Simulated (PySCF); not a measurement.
# HBr (hydrogen bromide) at CCSDT/SBKJC (core potential)

What is the energy change on altering one bond length of HBr (hydrogen bromide) at CCSDT/SBKJC (core potential)? The job is set up through a Python script.

The results are computed with PySCF 2.14.0.

12 further runs of the same task are left out: 3 that didn't finish, 9 set aside as unsound or not needed.

**Experimental background.**

Compiled equilibrium bond lengths of gaseous HBr are 0.1414 nm from spectroscopy [12] and 1.4145 Å from microwave spectroscopy [14]; a bond length of 1.41 Å is also tabulated [13]. Rotational constants were obtained from infrared line positions of the gas in an absorption cell, with a grating spectrometer that fully separated the lines of the two bromine isotopes [8]. For H⁷⁹Br, B₀ is 8.3516 ± 0.0001 cm⁻¹ and B₁ is 8.1190 ± 0.0001 cm⁻¹; for H⁸¹Br they are 8.3490 ± 0.0002 and 8.1165 ± 0.0002 cm⁻¹ [8]. The derived equilibrium constant of H⁷⁹Br, Bₑ = 8.4678 ± 0.0001 cm⁻¹ [8], is the one that corresponds to a calculated minimum-energy geometry. A compiled B of 8.46 cm⁻¹ [7] lies close to this equilibrium constant and well above B₀. The same infrared study places the fundamental of H⁷⁹Br at 2558.939 ± 0.001 cm⁻¹, and the first overtone at 5027.378 cm⁻¹ for H⁷⁹Br and 5026.636 cm⁻¹ for H⁸¹Br [8]. It also quotes a third overtone of H⁷⁹Br at 9694.495 cm⁻¹ from earlier photographic work [8]. Anharmonic analysis of the band centres gives a harmonic frequency ωₑ of 2649.855 cm⁻¹ for H⁷⁹Br [8]. Anharmonicity thus lowers the fundamental by about 91 cm⁻¹, and a harmonic calculation belongs beside ωₑ. Of the compiled stretching frequencies, 2558 cm⁻¹ for the vapour [18] matches the fundamental and 2650 cm⁻¹ [12] the harmonic value.

The compiled dissociation energies are 87.5 kcal/mol at 298 K [1], 87 kcal/mol [3] and 362 kJ/mol [2], which agree to within about 4 kJ/mol. A static well depth computed without spin-orbit coupling lies higher than the dissociation energy at absolute zero for two reasons: the zero-point energy of the molecule takes away about 16 kJ/mol, and the spin-orbit stabilisation of the free bromine atom about 15 kJ/mol more. At 298 K, thermal enthalpy restores about 4 kJ/mol. The enthalpy of formation of the gas from the elements is compiled as −36.2 kJ/mol [4, 5] and as −8.66 kcal/mol [6], the same value in different units; at 298 K the reference state of bromine is the liquid, so a calculation that starts from gaseous Br₂ must also include its vaporisation. The permanent dipole moment is compiled as 2.74 × 10⁻³⁰ C m [9], 0.82 D [10] and 0.827 D [11], which agree to about one per cent. Mean polarisability volumes are 3.49 Å³ from molar refraction [16], 3.58 × 10⁻²⁴ cm³ in an older compilation [15] and 3.61 × 10⁻²⁴ cm³ [17]; 1 Å³ equals 10⁻²⁴ cm³, so these values span 0.12 Å³. For the deuterated molecule DBr, the magnitude of the ⁷⁹Br nuclear quadrupole coupling is compiled as 533 MHz [19]. Comparison with a computed electric field gradient also requires the quadrupole moment of the ⁷⁹Br nucleus.

Sources

[1] a printed reference work, on bond dissociation energies of gaseous molecules
[2] a printed reference work, on chemical bonds, bond energies and intermolecular forces
[3] a printed reference work, on electronegativity, bond polarity and oxidation numbers
[4] a printed reference work, on thermochemical and physical properties of inorganic compounds
[5] a printed reference work, on standard thermodynamic data of elements and compounds
[6] a printed reference work, on heats and free energies of formation of compounds
[7] a printed reference work, on rotational energy levels and spectroscopy of linear molecules
[8] "Infrared Spectrum of Hydrobromic Aid" (1960, doi:10.6028/jres.064A.039)
[9] a printed reference work, on preparation and properties of halogens and hydrogen halides
[10] a printed reference work, on bond lengths and dipole moments of small molecules
[11] a printed reference work, on permittivity and dipole moments of gases
[12] a printed reference work, on molecular spectroscopy data for small molecules
[13] a printed reference work, on bond energies and bond lengths of simple molecules
[14] a printed reference work, on bond lengths and angles of gas-phase inorganic molecules
[15] a printed reference work, on heats of formation and intermolecular forces of molecules
[16] a printed reference work, on dipole moments and polarizabilities of small molecules
[17] a printed reference work, on molecular dipole moments, polarizabilities and electron affinities
[18] a printed reference work, on XH stretching frequencies of simple hydrides
[19] a printed reference work, on nuclear quadrupole coupling in diatomic halides

The runs below aren't set against these values.

## (1) The molecule

HBr: 2 atoms, total charge 0, spin state singlet. SMILES: `Br`. The shape is that of a PBE0-D4/def2-TZVP optimisation.

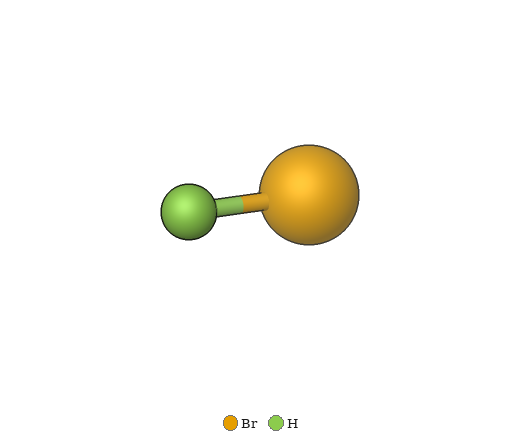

The structure, seen from a chosen angle (bromine amber, hydrogen green).

## (2) The energy at CCSDT/SBKJC (core potential)

Input file calc.py:

```python
from pyscf import gto, scf, cc

mol = gto.M(
    atom='''
Br    -1.139921     0.411885    -0.576461
H      1.139921    -0.411885     0.576461
''',
    unit='bohr',
    spin=0,
    basis='sbkjc',
    max_memory=1860,
    verbose=3,
    ecp={'Br': 'sbkjc'},
)

calc0 = scf.RHF(mol)
calc0.conv_tol = 1e-10
calc0.kernel()
if not calc0.converged:
    calc0 = calc0.newton().run(calc0.mo_coeff, calc0.mo_occ)

mycc = cc.CCSDT(calc0)
mycc.kernel()
e_final = mycc.e_tot
print('Final energy', e_final)
```

Launch:

```console
$ OMP_NUM_THREADS=1 python calc.py
```

Log:

```text
converged SCF energy = -13.7053124633406
_make_eris_incore_RCCSDT

WARN: A large `blksize` is being used, which may cause large memory consumption
      for storing contraction intermediates. If memory is sufficient, consider using
      `pyscf.cc.rccsdt_highm.RCCSDT` instead.

WARN: A large `blksize_oovv` is being used, which may cause large memory consumption
      for storing contraction intermediates. If memory is sufficient, consider using
      `pyscf.cc.rccsdt_highm.RCCSDT` instead.

WARN: A large `blksize_oooo` is being used, which may cause large memory consumption
      for storing contraction intermediates. If memory is sufficient, consider using
      `pyscf.cc.rccsdt_highm.RCCSDT` instead.

RCCSDT converged
E(RCCSDT) = -13.74665689281031   E_corr = -0.04134442946968105
E_corr(same-spin) = -0.00422455958923926
E_corr(oppo-spin) = -0.0371198698804418
Final energy -13.74665689281031
```

Run time: 0.68 s. Hardware: 1 thread of Arm Neoverse V1, shared host; peak memory 0.12 GiB.

## (3) The distorted shape, same level

Input file job.py:

```python
from pyscf import gto, scf, cc

mol = gto.M(
    atom='''
Br    -3.875662     1.400383    -1.959933
H      1.139921    -0.411885     0.576461
''',
    ecp={'Br': 'sbkjc'},
    spin=0,
    verbose=3,
    charge=0,
    basis='sbkjc',
    max_memory=1860,
    unit='bohr',
)

mf = scf.RHF(mol)
mf.conv_tol = 1e-10
mf.kernel()
if not mf.converged:
    mf = mf.newton().run(mf.mo_coeff, mf.mo_occ)

mycc = cc.CCSDT(mf)
mycc.kernel()
e_tot = mycc.e_tot
print('E(%s) = %.9f' % ('CCSDT', e_tot))
```

Launch:

```console
$ OMP_NUM_THREADS=1 python job.py
```

Log:

```text
converged SCF energy = -13.499774948509
_make_eris_incore_RCCSDT

WARN: A large `blksize` is being used, which may cause large memory consumption
      for storing contraction intermediates. If memory is sufficient, consider using
      `pyscf.cc.rccsdt_highm.RCCSDT` instead.

WARN: A large `blksize_oovv` is being used, which may cause large memory consumption
      for storing contraction intermediates. If memory is sufficient, consider using
      `pyscf.cc.rccsdt_highm.RCCSDT` instead.

WARN: A large `blksize_oooo` is being used, which may cause large memory consumption
      for storing contraction intermediates. If memory is sufficient, consider using
      `pyscf.cc.rccsdt_highm.RCCSDT` instead.

RCCSDT converged
E(RCCSDT) = -13.64224092896127   E_corr = -0.1424659804522861
E_corr(same-spin) = -0.00324105130233341
E_corr(oppo-spin) = -0.139224929149953
E(CCSDT) = -13.642240929
```

It took 0.8 s on 1 thread of Arm Neoverse V1, shared host; peak memory 0.12 GiB.

## (4) What came out

Level: CCSDT/SBKJC (core potential).

| quantity | value |
| --- | --- |
| first shape: total energy | -13.74666 Eh |
| first shape: dipole moment (Hartree–Fock density) | 1.52 D |
| first shape: HOMO energy (Hartree–Fock orbitals) | -11.83 eV |
| first shape: LUMO energy (Hartree–Fock orbitals) | 4.29 eV |
| first shape: HOMO–LUMO gap (Hartree–Fock orbitals) | 16.11 eV |
| first shape: correlation energy | -41.3 mEh |
| first shape: T1 diagnostic | 0.006 |
| distorted shape: total energy | -13.64224 Eh |
| distorted shape: dipole moment (Hartree–Fock density) | 3.36 D |
| distorted shape: HOMO energy (Hartree–Fock orbitals) | -10.16 eV |
| distorted shape: LUMO energy (Hartree–Fock orbitals) | -3.88 eV |
| distorted shape: HOMO–LUMO gap (Hartree–Fock orbitals) | 6.28 eV |
| distorted shape: correlation energy | -142.5 mEh |
| distorted shape: T1 diagnostic | 0.061 |
| energy change with the Br1–H2 bond stretched from 1.420 to 3.125 Å | 2.841 eV |

**Reading.** With the Br1–H2 bond stretched from 1.420 to 3.125 Å the energy rises by 2.84 eV (66 kcal/mol). The first shape isn't relaxed at this level, so the change isn't measured from a minimum. The T1 diagnostic (distorted shape) of 0.061 is above the customary mark for such species, so a single reference may not serve.
